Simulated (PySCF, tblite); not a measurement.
# P₂: changes of charge

Aim: compute the changes of charge of P₂ (`P#P`).

Computed with tblite 0.8.0 and PySCF 2.14.0 and routines of our own; the level stands in each step. Atoms count from 0.

**Experimental background.**

Diphosphorus, P₂: measured properties of the free molecule

All the values here are for P₂ in the gas and are taken from reference works.

Spectroscopy gives the geometry and the vibration of the molecule in its electronic ground state, X ¹Σg⁺. Ultraviolet spectroscopy puts the equilibrium P–P distance at 1.8931 Å [8]. Other compiled equilibrium distances are 1.8939 Å [5] and 1.89 Å [7], so the two more closely quoted lengths differ by 0.0008 Å. The harmonic vibrational constant ωₑ is given as 780.89 cm⁻¹ [5] and 780.8 cm⁻¹ [7]. Both are harmonic constants, to be compared with a calculated harmonic frequency; the observed fundamental lies a few cm⁻¹ lower because the bond is anharmonic.

Ionisation of the neutral molecule requires 10.53 eV [9] or 10.56 eV [7], a difference of 0.03 eV.

For dissociation into two phosphorus atoms, the energy D₀ of the ground state is 5.031 eV [5]. A second compilation gives a dissociation energy of 5.03 eV [6], and a third gives a P–P bond energy of 117 kcal/mol [4], or about 5.1 eV. D₀ is counted from the lowest vibrational level, so the well depth from a static calculation has to be reduced by the zero-point energy, about 0.05 eV, before the two are compared.

Thermochemical data give the enthalpy of formation of the gas from white phosphorus. The compiled values are 144.0 ± 2 kJ/mol at 298.15 K [3] and 143.65 ± 2.1 kJ/mol [1], which agree well within their uncertainties. An older value, 33.82 kcal/mol at 298.15 K [2], is lower by roughly 2 kJ/mol. White phosphorus is not the most stable form of the element, and a calculation that takes black phosphorus as its reference should give a larger enthalpy of formation.

Sources

[1] a printed reference work, on standard thermodynamic properties of minerals and elements
[2] a printed reference work, on heats and free energies of formation of compounds
[3] a printed reference work, on standard thermochemical values of elements and compounds
[4] a printed reference work, on lone pairs, electronegativity and diatomic bond energies
[5] a printed reference work, on spectroscopic constants of diatomic molecules
[6] a printed reference work, on electron affinities and diatomic molecule dissociation energies
[7] a printed reference work, on atomic polarizabilities and spectroscopic constants of diatomic molecules
[8] a printed reference work, on gas-phase molecular structures of inorganic molecules
[9] a printed reference work, on ionic radii, ionisation potentials and electron affinities

Compared below:

NIST CCCBDB values in ase.data.cccbdb_ip reports, for the gas of P2: ionisation energy 10.62 eV (vertical); ionisation energy 10.53 eV (adiabatic).

The results are compared with them further down.

### Step 1. The starting structure

2 atoms, charge 0, multiplicity 1; geometry from: start built from the parent or by distance geometry.

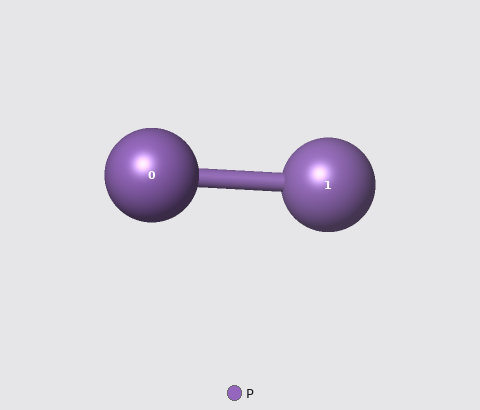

The starting geometry (phosphorus purple).

### Step 2. Optimising the geometry with GFN2-xTB

The job: settings as JSON, then the geometry in Å.

```
{"job": {"kind": "relax", "xc": "GFN2-xTB", "basis": "xTB"}, "charge": 0, "multiplicity": 1}
P      0.951100    -0.006100    -0.005300
P     -0.945600     0.008700    -0.023000
```

On the command line:

```console
> OMP_NUM_THREADS=1 python redox_run.py task.json out
```

The driver reads the jobs from task.json and runs them one after another.

The program printed:

```text
step      E/eV     max force
  0    -136.20900    1.235
  1    -136.22076    0.501
  2    -136.22355    0.040
  3    -136.22356    0.001
```

Step by step:

| step | energy from step 0 (eV) | largest force (eV/Å) |
| --- | --- | --- |
| 0 | 0.0000 | 1.2351 |
| 1 | -0.0118 | 0.5010 |
| 2 | -0.0145 | 0.0400 |
| 3 | -0.0146 | 0.0010 |

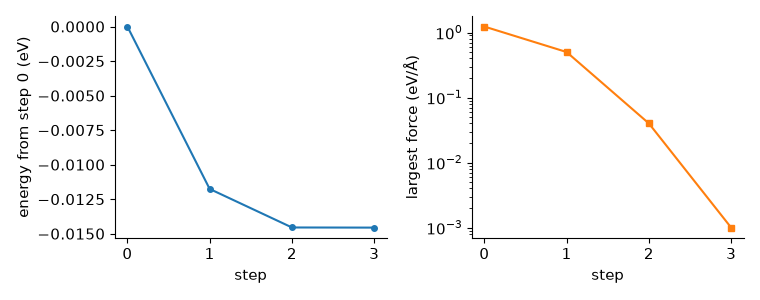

Energy and largest force along the relaxation.

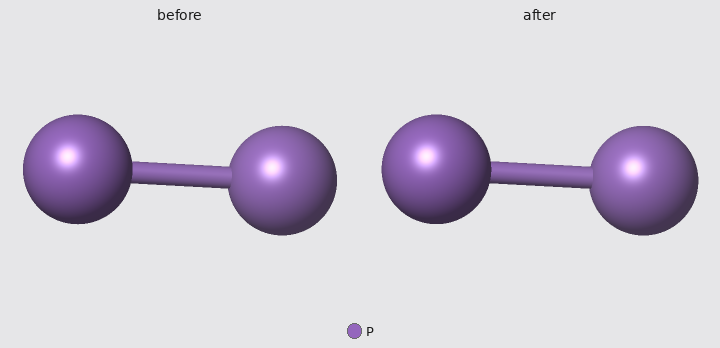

The geometry before (left) and after (right).

The bond:

| bond | before (Å) | after (Å) | change (Å) |
| --- | --- | --- | --- |
| P0–P1 | 1.897 | 1.921 | +0.024 |

The end geometry stands in the next job.

### Step 3. Vibrational analysis with GFN2-xTB

The job: settings as JSON, then the geometry in Å.

```
{"job": {"kind": "ir", "xc": "GFN2-xTB", "basis": "xTB"}, "charge": 0, "multiplicity": 1}
P      0.963229    -0.006212    -0.005169
P     -0.957715     0.008748    -0.023129
```

The program printed:

```text
mode    cm-1     km/mol
  1     909.1      0.00
ZPE 5.437  H(298)-E 14.251  G(298)-E -50.726 kJ/mol  S 217.93 J/(mol K)
```

The strongest bands and the atoms that carry them (share of the mass-weighted mode):

| cm⁻¹ | km/mol | atoms |
| --- | --- | --- |
| 909 | 0.0 | P0 50 %, P1 50 % |

### Step 4. Optimising the geometry at PBE0-D3(BJ)/ma-def2-SVP

The job: settings as JSON, then the geometry in Å.

```
{"job": {"xc": "PBE0", "basis": "ma-def2-SVP", "d3": "d3bj", "grid": 1, "kind": "geom"}, "charge": 0, "multiplicity": 1}
P      0.963229    -0.006212    -0.005169
P     -0.957715     0.008748    -0.023129
```

The program printed:

```text
step   0  E = -682.21896264  max force = 0.019274
step   1  E = -682.21944589  max force = 0.004539
step   2  E = -682.21948136  max force = 0.000599
step   3  E = -682.21948204  max force = 0.000128
optimisation converged
```

Wall time 1.6 s (1 thread of Arm Neoverse V1, shared host).

The steps of the relaxation:

| step | energy from step 0 (eV) | largest force component (eV/Å) |
| --- | --- | --- |
| 0 | 0.0000 | 0.9911 |
| 1 | -0.0131 | 0.2334 |
| 2 | -0.0141 | 0.0308 |
| 3 | -0.0141 | 0.0066 |

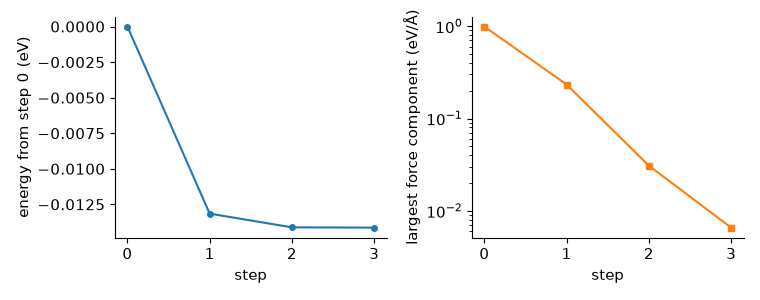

Energy and force, step by step.

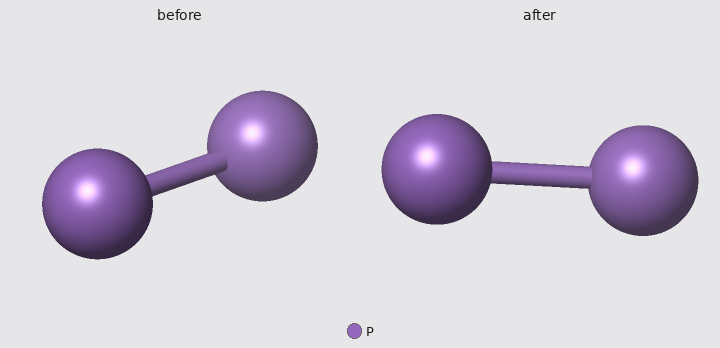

The geometry before (left) and after (right).

The bond:

| bond | before (Å) | after (Å) | change (Å) |
| --- | --- | --- | --- |
| P0–P1 | 1.921 | 1.894 | -0.027 |

The end geometry stands in the next job.

| at the end point | value |
| --- | --- |
| point group (found at 0.08 Å tolerance) | Dinfh |
| rotational constants (GHz, main isotopes) | 9.098, 9.098 |
| dipole moment (D) | 0.00 |

### Step 5. Harmonic vibrations (P2): PBE0-D3(BJ)/ma-def2-SVP

The job: settings as JSON, then the geometry in Å.

```
{"job": {"xc": "PBE0", "basis": "ma-def2-SVP", "d3": "d3bj", "grid": 2, "kind": "hessian"}, "charge": 0, "multiplicity": 1}
P     -0.812322    -0.307896     0.355674
P      0.817823     0.310431    -0.383972
```

The program printed:

```text
coarse grid: 3248 points
cycle   1  E = -682.1433971835  dE =  7.204e-02  |g| = 1.032e-01  |ddm| = 1.748e+00
cycle   2  E = -682.1451445963  dE = -1.747e-03  |g| = 6.425e-02  |ddm| = 2.236e-01
cycle   3  E = -682.1467235747  dE = -1.579e-03  |g| = 8.069e-03  |ddm| = 8.888e-02
cycle   4  E = -682.1467455815  dE = -2.201e-05  |g| = 6.345e-04  |ddm| = 1.525e-02
cycle   5  E = -682.1467457135  dE = -1.320e-07  |g| = 5.172e-05  |ddm| = 1.593e-03
final grid: 23856 points
cycle   6  E = -682.2194595281  dE = -4.120e-06  |g| = 1.250e-03  |ddm| = 1.782e-02
cycle   7  E = -682.2194598347  dE = -3.066e-07  |g| = 8.843e-04  |ddm| = 3.220e-03
cycle   8  E = -682.2194601219  dE = -2.873e-07  |g| = 5.995e-05  |ddm| = 1.428e-03
cycle   9  E = -682.2194601233  dE = -1.306e-09  |g| = 5.481e-06  |ddm| = 1.170e-04
cycle  10  E = -682.2194601233  dE = -1.410e-11  |g| = 3.469e-07  |ddm| = 1.638e-05
converged SCF energy = -682.2194601233

mode    cm-1
  1     825.3
ZPE 4.937  H(298)-E 13.800  G(298)-E -51.171 kJ/mol  S 217.92 J/(mol K)
```

Wall time 3.3 s (1 thread of Arm Neoverse V1, shared host).

Zero-point energy 4.94 kJ/mol (xTB gave 5.44).

### Step 6. Single point (P₂): wB97X-D3(BJ)/ma-def2-TZVP

Geometry: PBE0-D3(BJ)/ma-def2-SVP.

The job: settings as JSON, then the geometry in Å.

```
{"job": {"kind": "sp", "xc": "wB97X", "basis": "ma-def2-TZVP", "d3": "d3bj", "grid": 2}, "charge": 0, "multiplicity": 1}
P     -0.812322    -0.307896     0.355674
P      0.817823     0.310431    -0.383972
```

The program printed:

```text
coarse grid: 3248 points
cycle   1  E = -682.7196113949  dE = -2.155e-02  |g| = 1.465e-01  |ddm| = 1.320e+00
cycle   2  E = -682.7224529030  dE = -2.842e-03  |g| = 4.753e-02  |ddm| = 1.278e-01
cycle   3  E = -682.7226681798  dE = -2.153e-04  |g| = 7.340e-03  |ddm| = 3.539e-02
cycle   4  E = -682.7226957245  dE = -2.754e-05  |g| = 1.219e-03  |ddm| = 1.378e-02
cycle   5  E = -682.7226967174  dE = -9.929e-07  |g| = 3.163e-04  |ddm| = 3.194e-03
final grid: 23856 points
cycle   6  E = -682.7251786617  dE = -6.636e-06  |g| = 8.013e-04  |ddm| = 1.188e-02
cycle   7  E = -682.7251788076  dE = -1.459e-07  |g| = 3.520e-04  |ddm| = 9.531e-04
cycle   8  E = -682.7251788341  dE = -2.651e-08  |g| = 5.079e-05  |ddm| = 4.272e-04
cycle   9  E = -682.7251788353  dE = -1.144e-09  |g| = 8.922e-06  |ddm| = 1.037e-04
converged SCF energy = -682.7251788353
```

Run time: 0.65 s. Hardware: 1 thread of Arm Neoverse V1, shared host.

### Step 7. Single point (P2+ (doublet)): wB97X-D3(BJ)/ma-def2-TZVP

Geometry: PBE0-D3(BJ)/ma-def2-SVP, that of another charge or spin state.

The job: settings as JSON, then the geometry in Å.

```
{"job": {"kind": "sp", "xc": "wB97X", "basis": "ma-def2-TZVP", "d3": "d3bj", "grid": 2}, "charge": 1, "multiplicity": 2}
P     -0.812322    -0.307896     0.355674
P      0.817823     0.310431    -0.383972
```

The program printed:

```text
final grid: 23856 points
cycle   1  E = -682.3412346030  dE = -1.421e-10  |g| = 4.098e-06  |ddm| = 1.702e-05
converged SCF energy = -682.3412346030
```

Wall time 2.6 s (1 thread of Arm Neoverse V1, shared host).

### Step 8. Optimising the geometry with GFN2-xTB

This step treats P₂+ (doublet), labelled `P#[P+]` (the label fixes atoms and charge, not where charge and spin sit).

The job: settings as JSON, then the geometry in Å.

```
{"job": {"kind": "relax", "xc": "GFN2-xTB", "basis": "xTB"}, "charge": 1, "multiplicity": 2}
P     -0.796100    -0.314000     0.350400
P      0.807100     0.319100    -0.407000
```

The program printed:

```text
step      E/eV     max force
  0    -122.47857    4.276
  1    -122.62716    1.157
  2    -122.64670    0.323
  3    -122.64815    0.039
  4    -122.64817    0.001
```

Relaxation path:

| step | energy from step 0 (eV) | largest force (eV/Å) |
| --- | --- | --- |
| 0 | 0.0000 | 4.2759 |
| 1 | -0.1486 | 1.1566 |
| 2 | -0.1681 | 0.3231 |
| 3 | -0.1696 | 0.0389 |
| 4 | -0.1696 | 0.0010 |

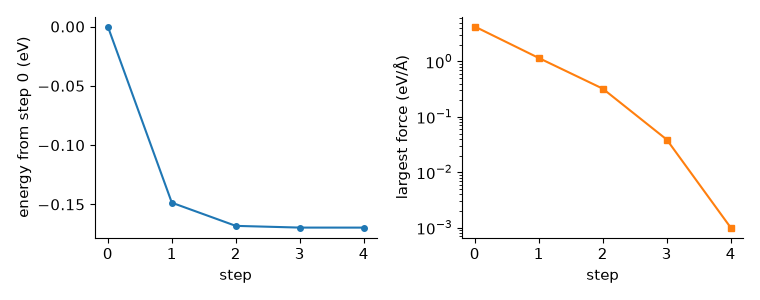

Energy and force, step by step.

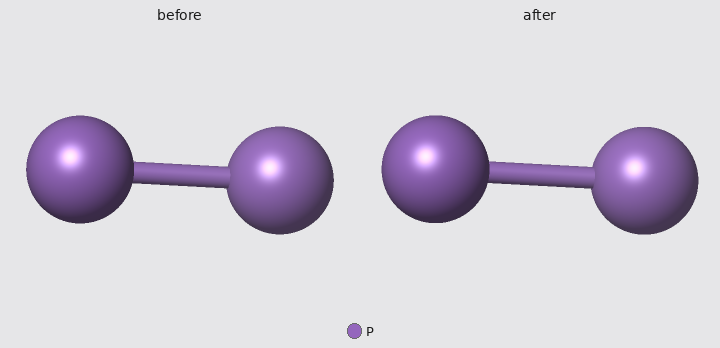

Before and after, at one scale.

The bond:

| bond | before (Å) | after (Å) | change (Å) |
| --- | --- | --- | --- |
| P0–P1 | 1.883 | 1.970 | +0.087 |

The final coordinates are the input of the step that follows.

### Step 9. Harmonic vibrations with GFN2-xTB

The job: settings as JSON, then the geometry in Å.

```
{"job": {"kind": "ir", "xc": "GFN2-xTB", "basis": "xTB"}, "charge": 1, "multiplicity": 2}
P     -0.833203    -0.328674     0.367931
P      0.844218     0.333746    -0.424526
```

The program printed:

```text
mode    cm-1     km/mol
  1     804.6      0.00
ZPE 4.812  H(298)-E 13.691  G(298)-E -53.214 kJ/mol  S 224.40 J/(mol K)
```

The strongest bands and the atoms that carry them (share of the mass-weighted mode):

| cm⁻¹ | km/mol | atoms |
| --- | --- | --- |
| 805 | 0.0 | P1 50 %, P0 50 % |

### Step 10. Geometry optimisation at PBE0-D3(BJ)/ma-def2-SVP

This step treats P2+ (doublet), labelled `P#[P+]` (the label fixes atoms and charge, not where charge and spin sit).

The job: settings as JSON, then the geometry in Å.

```
{"job": {"xc": "PBE0", "basis": "ma-def2-SVP", "d3": "d3bj", "grid": 1, "kind": "geom"}, "charge": 1, "multiplicity": 2}
P     -0.833203    -0.328674     0.367931
P      0.844218     0.333746    -0.424526
```

The program printed:

```text
step   0  E = -681.83361148  max force = 0.004830
step   1  E = -681.83366517  max force = 0.000802
step   2  E = -681.83366809  max force = 0.000214
optimisation converged
```

It took 1.6 s on 1 thread of Arm Neoverse V1, shared host.

Relaxation path:

| step | energy from step 0 (eV) | largest force component (eV/Å) |
| --- | --- | --- |
| 0 | 0.0000 | 0.2484 |
| 1 | -0.0015 | 0.0412 |
| 2 | -0.0015 | 0.0110 |

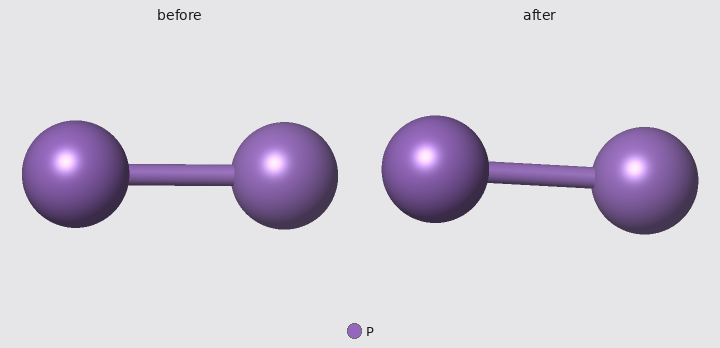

The geometry before (left) and after (right).

The bond:

| bond | before (Å) | after (Å) | change (Å) |
| --- | --- | --- | --- |
| P0–P1 | 1.970 | 1.980 | +0.010 |

The final coordinates are the input of the step that follows.

| at the end point | value |
| --- | --- |
| point group (found at 0.08 Å tolerance) | Dinfh |
| rotational constants (GHz, main isotopes) | 8.325, 8.325 |
| ⟨S²⟩ | 0.753 |

### Step 11. Harmonic vibrations (P₂+ (doublet), P#[P+]): PBE0-D3(BJ)/ma-def2-SVP

The job: settings as JSON, then the geometry in Å.

```
{"job": {"xc": "PBE0", "basis": "ma-def2-SVP", "d3": "d3bj", "grid": 2, "kind": "hessian"}, "charge": 1, "multiplicity": 2}
P     -0.834712    -0.366819     0.342562
P      0.845730     0.371891    -0.399157
```

The program printed:

```text
coarse grid: 3248 points
cycle   1  E = -681.7365106611  dE =  3.863e-01  |g| = 1.567e-01  |ddm| = 1.220e+00
cycle   2  E = -681.7563681969  dE = -1.986e-02  |g| = 7.456e-02  |ddm| = 5.041e-01
cycle   3  E = -681.7601312226  dE = -3.763e-03  |g| = 1.006e-02  |ddm| = 1.616e-01
cycle   4  E = -681.7602123693  dE = -8.115e-05  |g| = 2.476e-03  |ddm| = 1.920e-02
cycle   5  E = -681.7602181504  dE = -5.781e-06  |g| = 3.801e-04  |ddm| = 4.999e-03
final grid: 23856 points
cycle   6  E = -681.8336471928  dE = -4.673e-06  |g| = 7.877e-04  |ddm| = 1.252e-02
cycle   7  E = -681.8336475143  dE = -3.215e-07  |g| = 4.240e-04  |ddm| = 2.028e-03
cycle   8  E = -681.8336476463  dE = -1.320e-07  |g| = 4.018e-05  |ddm| = 7.574e-04
cycle   9  E = -681.8336476479  dE = -1.673e-09  |g| = 1.047e-05  |ddm| = 8.537e-05
cycle  10  E = -681.8336476481  dE = -1.910e-10  |g| = 9.701e-07  |ddm| = 3.534e-05
cycle  11  E = -681.8336476481  dE = -5.684e-13  |g| = 1.054e-07  |ddm| = 4.116e-06
converged SCF energy = -681.8336476481

mode    cm-1
  1     718.7
ZPE 4.299  H(298)-E 13.252  G(298)-E -53.780 kJ/mol  S 224.82 J/(mol K)
```

Wall time 5.6 s (1 thread of Arm Neoverse V1, shared host).

Zero-point energy 4.30 kJ/mol (xTB gave 4.81).

### Step 12. Single point (P₂): wB97X-D3(BJ)/ma-def2-TZVP

Geometry: PBE0-D3(BJ)/ma-def2-SVP, that of another charge or spin state.

The job: settings as JSON, then the geometry in Å.

```
{"job": {"kind": "sp", "xc": "wB97X", "basis": "ma-def2-TZVP", "d3": "d3bj", "grid": 2}, "charge": 0, "multiplicity": 1}
P     -0.834712    -0.366819     0.342562
P      0.845730     0.371891    -0.399157
```

The program printed:

```text
coarse grid: 3248 points
cycle   1  E = -682.7103505732  dE = -1.222e-01  |g| = 1.514e-01  |ddm| = 1.293e+00
cycle   2  E = -682.7134272843  dE = -3.077e-03  |g| = 5.493e-02  |ddm| = 1.396e-01
cycle   3  E = -682.7137035940  dE = -2.763e-04  |g| = 7.370e-03  |ddm| = 3.949e-02
cycle   4  E = -682.7137371314  dE = -3.354e-05  |g| = 1.453e-03  |ddm| = 1.501e-02
cycle   5  E = -682.7137384567  dE = -1.325e-06  |g| = 3.822e-04  |ddm| = 3.697e-03
final grid: 23856 points
cycle   6  E = -682.7166343933  dE = -6.604e-06  |g| = 7.770e-04  |ddm| = 1.035e-02
cycle   7  E = -682.7166345333  dE = -1.400e-07  |g| = 3.223e-04  |ddm| = 8.968e-04
cycle   8  E = -682.7166345569  dE = -2.364e-08  |g| = 5.351e-05  |ddm| = 4.058e-04
cycle   9  E = -682.7166345581  dE = -1.160e-09  |g| = 8.689e-06  |ddm| = 9.683e-05
converged SCF energy = -682.7166345581
```

Wall time 0.62 s (1 thread of Arm Neoverse V1, shared host).

(Continued in part 2 of 4.)
